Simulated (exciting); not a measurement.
# GaSb (F-43m) in exciting: further runs, part 2 of 2

exciting sodium.

## Step 3: Band structure, LDA

Input file input.xml:

```xml
<input>
  <title>GaSb</title>
  <structure speciespath="./" tshift="false">
    <crystal scale="1">
      <basevect>0.000000000000 5.780672215230 5.780672215230</basevect>
      <basevect>5.780672215230 0.000000000000 5.780672215230</basevect>
      <basevect>5.780672215230 5.780672215230 0.000000000000</basevect>
    </crystal>
    <species speciesfile="Sb.xml" rmt="2.3">
      <atom coord="0.750000000000 0.750000000000 0.750000000000"/>
    </species>
    <species speciesfile="Ga.xml" rmt="2">
      <atom coord="0.000000000000 0.000000000000 0.000000000000"/>
    </species>
  </structure>
  <groundstate do="fromscratch" ngridk="8 8 8" rgkmax="9" gmaxvr="14" lmaxapw="10" lmaxmat="10" lmaxvr="8" xctype="LDA_PW" stype="Fermi Dirac" swidth="0.00183747" nempty="10" ValenceRelativity="iora*" epsengy="1e-05" epspot="1e-05" maxscl="60" outputlevel="low"/>
  <properties>
    <bandstructure>
      <plot1d>
        <path steps="80">
          <point coord="0 0 0" label="G"/>
          <point coord="0.5 0 0.5" label="X"/>
          <point coord="0.5 0.25 0.75" label="W"/>
          <point coord="0.375 0.375 0.75" label="K"/>
          <point coord="0 0 0" label="G"/>
          <point coord="0.5 0.5 0.5" label="L"/>
          <point coord="0.625 0.25 0.625" label="U"/>
          <point coord="0.5 0.25 0.75" label="W"/>
          <point coord="0.5 0.5 0.5" label="L"/>
          <point coord="0.375 0.375 0.75" label="K" breakafter="true"/>
          <point coord="0.625 0.25 0.625" label="U"/>
          <point coord="0.5 0 0.5" label="X"/>
        </path>
      </plot1d>
    </bandstructure>
    <dos nwdos="300" winddos="-0.6 0.5" inttype="tetra" ngrdos="100" nsmdos="2"/>
  </properties>
</input>
```

Potentials or basis: all-electron LAPW+lo, shipped species files, valence relativity iora*.

The run is started by

```sh
$ OMP_NUM_THREADS=1 exciting_smp
```

INFO.OUT:

```text
================================================================================
EXCITING SODIUM started
[... 10 lines left out ...]

 Lattice vectors (cartesian) :
      0.0000000000      5.7806722152      5.7806722152
      5.7806722152      0.0000000000      5.7806722152
      5.7806722152      5.7806722152      0.0000000000

 Reciprocal lattice vectors (cartesian) :
     -0.5434649357      0.5434649357      0.5434649357
      0.5434649357     -0.5434649357      0.5434649357
      0.5434649357      0.5434649357     -0.5434649357

 Unit cell volume                           :     386.3358654833
 Brillouin zone volume                      :       0.6420584667

 Species :    1 (Sb)
     parameters loaded from                 :    Sb.xml
     name                                   :    antimony

     atomic positions (lattice) :
       1 :   0.75000000  0.75000000  0.75000000

 Species :    2 (Ga)
     parameters loaded from                 :    Ga.xml
     name                                   :    gallium

     atomic positions (lattice) :
       1 :   0.00000000  0.00000000  0.00000000

 Total number of atoms per unit cell        :       2

 Spin treatment                             :    spin-unpolarised

 Number of Bravais lattice symmetries       :      48
 Number of crystal symmetries               :      24

 k-point grid                               :       8    8    8
 Total number of k-points                   :      43
 k-point set is reduced with crystal symmetries

 R^MT_min * |G+k|_max (rgkmax)              :       9.00000000

 G-vector grid sizes                        :      40    40    40
 Total number of G-vectors                  :   17933

 Total nuclear charge                       :     -82.00000000
 Total electronic charge                    :      82.00000000

 Number of empty states                     :      10
 Total number of valence states             :      25

 Exchange-correlation type                  :       3
     Perdew-Wang, Phys. Rev. B 45, 13244 (1992)

 Smearing scheme                            :    Fermi-Dirac
[... 7 lines left out ...]
* Groundstate module started                                                   *
********************************************************************************
 Output level for this task is set to low

++++++++++++++++++++++++++++++++++++++++++++++++++++++++++++++++++++++++++++++++
[... 5 lines left out ...]
+ SCF iteration number :    1                                                  +
++++++++++++++++++++++++++++++++++++++++++++++++++++++++++++++++++++++++++++++++
 Total energy                               :     -8417.43765868
 _______________________________________________________________
 Fermi energy                               :         0.16576468
 DOS at Fermi energy (states/Ha/cell)       :         1.62501156
 Electron charge: Core leakage              :         0.01022541
[... 231 lines left out ...]
 RMS change in effective potential (target) :  0.416737E-07  ( 0.100000E-04)
 Absolute change in total energy   (target) :  0.559158E-05  ( 0.100000E-04)
 Charge distance                   (target) :  0.358214E-08  ( 0.100000E-04)

++++++++++++++++++++++++++++++++++++++++++++++++++++++++++++++++++++++++++++++++
| Convergency criteria checked for the last 2 iterations                       +
| Convergence targets achieved. Performing final SCF iteration                 +
++++++++++++++++++++++++++++++++++++++++++++++++++++++++++++++++++++++++++++++++
 Total energy                               :     -8419.52268188
 _______________________________________________________________
 Fermi energy                               :         0.17112461
 DOS at Fermi energy (states/Ha/cell)       :         1.62895784
 Electron charge: Core leakage              :         0.01003194

++++++++++++++++++++++++++++++++++++++++++++++++++++++++++++++++++++++++++++++++
[... 9 lines left out ...]
| EXCITING SODIUM stopped                                                      =
================================================================================
```

stdout:

```text
Info(bandstr):
 band structure plot written to BAND.OUT

 Fermi energy is at zero in plot

 Vertex location lines written to BANDLINES.OUT

Info(dos):

   Total density of states written to TDOS.OUT

   Fermi energy is at zero in plot

   DOS units are states/Hartree/unit cell
```

Wall time 13 min (1 thread of Arm Neoverse N1, shared host); peak memory 0.15 GiB.

Results:

- Free energy: -229106.8842 eV
- Band gap on the k mesh: none (metal or under the smearing width)

Levels at the corners of the path, in eV from the Fermi level:
```csv
point,band 10,band 11,band 12,band 13,band 14,band 15,band 16,band 17,band 18,band 19
Γ,-15.09,-11.57,-0.22,-0.04,-0.04,-0.04,2.74,2.74,2.74,5.57
X,-15.09,-9.15,-6.88,-2.60,-2.60,0.81,1.14,8.59,8.59,9.89
W,-15.09,-9.11,-6.75,-3.39,-3.17,3.58,4.23,4.31,4.69,9.82
K,-15.09,-9.21,-6.71,-3.65,-2.22,1.30,3.78,6.49,6.76,7.45
Γ,-15.09,-11.57,-0.22,-0.04,-0.04,-0.04,2.74,2.74,2.74,5.57
L,-15.09,-9.96,-6.44,-1.19,-1.19,0.24,3.71,3.71,6.30,9.17
U,-15.09,-9.21,-6.71,-3.65,-2.22,1.30,3.78,6.49,6.76,7.45
W,-15.09,-9.11,-6.75,-3.39,-3.17,3.58,4.23,4.31,4.69,9.82
L,-15.09,-9.96,-6.44,-1.19,-1.19,0.24,3.71,3.71,6.30,9.17
K,-15.09,-9.21,-6.71,-3.65,-2.22,1.30,3.78,6.49,6.76,7.45
U,-15.09,-9.21,-6.71,-3.65,-2.22,1.30,3.78,6.49,6.76,7.45
X,-15.09,-9.15,-6.88,-2.60,-2.60,0.81,1.14,8.59,8.59,9.89
```

States per cell in windows of 1 eV (zero at the Fermi level; states under -8 eV left out):
```csv
from (eV),total
-8.0,0.00
-7.0,1.07
-6.0,0.49
-5.0,0.23
-4.0,0.97
-3.0,1.55
-2.0,1.31
-1.0,0.32
0.0,0.19
1.0,1.44
2.0,0.99
3.0,1.50
4.0,1.56
5.0,1.07
6.0,1.28
7.0,1.46
```

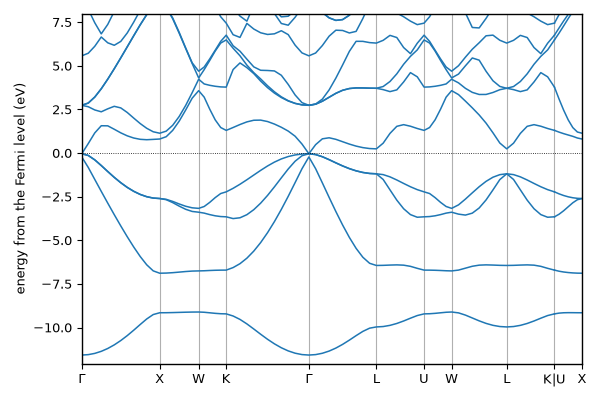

Bands along the path. Deeper bands lie below the picture.

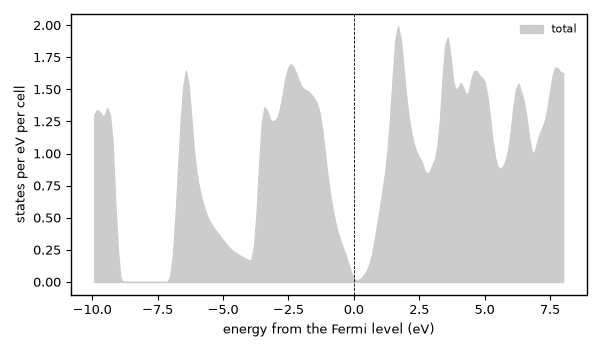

Density of states, up to where the computed bands end.

Caveat: the tetrahedron DOS on this energy grid can lose part of the weight of narrow d or f bands; spin-orbit coupling is left out, which moves the levels of the heavy elements.

## Step 4: Band structure, RGE2, spin-orbit coupling, no magnetisation

Input file run_exciting.py:

```python
import subprocess
import xml.etree.ElementTree as ET
from ase.io import read
from ase.units import Bohr

atoms = read("GaSb.xyz")
rmt = {'Sb': 2.3, 'Ga': 2.0}  # bohr
tasks = """
<groundstate do="fromscratch" ngridk="4 4 4" rgkmax="8" gmaxvr="14" lmaxapw="10" lmaxmat="10" lmaxvr="8" stype="Fermi Dirac" swidth="0.00183747" nempty="20" ValenceRelativity="iora*" epsengy="1e-05" epspot="1e-05" maxscl="60" outputlevel="normal">
  <libxc exchange="XC_GGA_X_RGE2" correlation="XC_GGA_C_RGE2"/>
  <spin spinorb="true"/>
</groundstate>
<properties>
  <bandstructure>
    <plot1d>
      <path steps="60">
        <point coord="0 0 0" label="G"/>
        <point coord="0.5 0 0.5" label="X"/>
        <point coord="0.5 0.25 0.75" label="W"/>
        <point coord="0.375 0.375 0.75" label="K"/>
        <point coord="0 0 0" label="G"/>
        <point coord="0.5 0.5 0.5" label="L"/>
        <point coord="0.625 0.25 0.625" label="U"/>
        <point coord="0.5 0.25 0.75" label="W"/>
        <point coord="0.5 0.5 0.5" label="L"/>
        <point coord="0.375 0.375 0.75" label="K" breakafter="true"/>
        <point coord="0.625 0.25 0.625" label="U"/>
        <point coord="0.5 0 0.5" label="X"/>
      </path>
    </plot1d>
  </bandstructure>
  <dos nwdos="300" winddos="-0.6 0.5" inttype="tetra" ngrdos="100" nsmdos="1"/>
</properties>
"""

root = ET.Element("input")
ET.SubElement(root, "title").text = "GaSb"
structure = ET.SubElement(root, "structure", speciespath="./", tshift="false")
crystal = ET.SubElement(structure, "crystal", scale="1.0")
for vector in atoms.cell / Bohr:
    ET.SubElement(crystal, "basevect").text = " ".join(f"{x:.12f}" for x in vector)
symbols = atoms.get_chemical_symbols()
for element in dict.fromkeys(symbols):
    species = ET.SubElement(structure, "species", speciesfile=element + ".xml", rmt=str(rmt[element]))
    for symbol, position in zip(symbols, atoms.get_scaled_positions(wrap=False)):
        if symbol == element:
            ET.SubElement(species, "atom", coord=" ".join(f"{x:.12f}" for x in position))
root.extend(ET.fromstring("<tasks>" + tasks + "</tasks>"))
ET.indent(root)
ET.ElementTree(root).write("input.xml")
subprocess.run(["exciting_smp"], check=True)
```

Input file GaSb.xyz:

```xyz
2
Lattice="0.0000000000 3.0590000000 3.0590000000 3.0590000000 0.0000000000 3.0590000000 3.0590000000 3.0590000000 0.0000000000" Properties=species:S:1:pos:R:3 pbc="T T T"
Sb     4.5885000000      4.5885000000      4.5885000000
Ga     0.0000000000      0.0000000000      0.0000000000
```

The run is started by

```sh
$ OMP_NUM_THREADS=1 python run_exciting.py
```

Run time: 2.3 min. Hardware: 1 thread of Arm Neoverse V2, shared host; peak memory 0.21 GiB.

Results (log left out):

```yaml
Band_gap_on_the_k_mesh: none (metal or under the smearing width)
All_electrons_inside_the_program's_atomic_spheres: Sb 48.23; Ga 28.79 (radii Sb 2.3, Ga 2.0 bohr)
```

Levels at the corners of the path, in eV from the Fermi level:
```
point  band 26  band 27  band 28  band 29  band 30  band 31
    Γ    -0.15     0.00     0.00     0.00     0.00     2.40
    X    -2.93    -2.69    -2.69     0.68     0.68     1.00
    W    -3.46    -3.35    -3.34     3.27     3.63     4.08
    K    -3.77    -2.43    -2.41     1.15     1.18     3.58
    Γ    -0.15     0.00     0.00     0.00     0.00     2.40
    L    -1.58    -1.19    -1.19     0.19     0.19     3.45
    U    -3.77    -2.43    -2.41     1.15     1.18     3.58
    W    -3.46    -3.35    -3.34     3.27     3.63     4.08
    L    -1.58    -1.19    -1.19     0.19     0.19     3.45
    K    -3.77    -2.43    -2.41     1.15     1.18     3.58
    U    -3.77    -2.43    -2.41     1.15     1.18     3.58
    X    -2.93    -2.69    -2.69     0.68     0.68     1.00
```

States per cell in windows of 1 eV (zero at the Fermi level; states under -8 eV left out):
```csv
from (eV),total
-8.0,0.02
-7.0,1.17
-6.0,0.43
-5.0,0.24
-4.0,1.24
-3.0,1.47
-2.0,1.16
-1.0,0.25
0.0,0.60
1.0,1.15
2.0,0.64
3.0,1.72
4.0,1.99
5.0,1.58
6.0,0.63
7.0,0.90
```

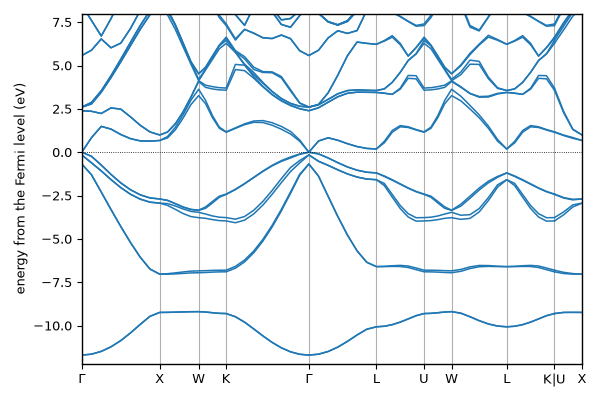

Bands along the path. Deeper bands lie below the picture.

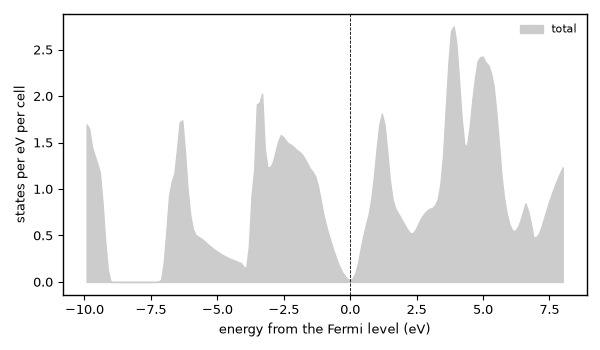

Density of states, up to where the computed bands end.

Caveat: the k mesh is coarse (spacing up to 0.44 Å⁻¹), so the values aren't converged; total energies with spin-orbit coupling aren't reliable in this program, so none is listed and the log's shouldn't be used; the tetrahedron DOS on this energy grid can lose part of the weight of narrow d or f bands.

## Step 5: The reference run

An earlier run on the cell as given: functional PBE; potentials or basis all-electron LAPW+lo, shipped species files, valence relativity iora*; rgkmax 9; k mesh 8 × 8 × 8; occupations fermi-dirac, width 0.05 eV; no spin polarisation.

- Band gap on the k mesh: none (metal or under the smearing width)
- All electrons inside the program's atomic spheres: Sb 48.22; Ga 28.80 (radii Sb 2.3, Ga 2.0 bohr)

## Step 6: Overview

```csv
task,level,spin,k mesh,outputlevel,nempty,rgkmax,mesh quality,gap on the mesh (eV)
band structure,PBE,off,8 × 8 × 8,low,10,9,not flagged,none
band structure,LDA,off,8 × 8 × 8,low,10,9,not flagged,none
band structure,RGE2,"SOC, no magnetisation",4 × 4 × 4,normal,20,8,coarse,none
single point,PBE,off,8 × 8 × 8,-,10,9,not flagged,none
```

Alike in all rows: potentials or basis all-electron LAPW+lo, shipped species files, valence relativity iora*; cell as given; smearing fermi-dirac 0.05 eV.

Caveats: some runs use coarse meshes; the tetrahedron DOS on this energy grid can lose part of the weight of narrow d or f bands (some runs); spin-orbit coupling is left out, which moves the levels of the heavy elements (some runs).

Compare energies only between runs with the same functional and basis.

## Step 7: Comparison with measurements

Step 2. Measured gap of GaSb: 0.811 eV (direct; 4.2 K; a printed reference work, data compilation). This calculation gives 0.00 eV (-0.81 eV). Spin-orbit coupling on Ga, Sb is left out. The value is that of PBE on a finite k mesh, which can miss the band edges, without temperature or zero-point motion. Semilocal functionals fall short of measured gaps as a rule.

Step 3. Against the measured gap of GaSb, 0.811 eV (direct; 4.2 K; a printed reference work, data compilation), the calculated 0.00 eV is off by -0.81 eV. Spin-orbit coupling on Ga, Sb is left out. The value is that of LDA on a finite k mesh, which can miss the band edges, without temperature or zero-point motion. Semilocal functionals fall short of measured gaps as a rule.
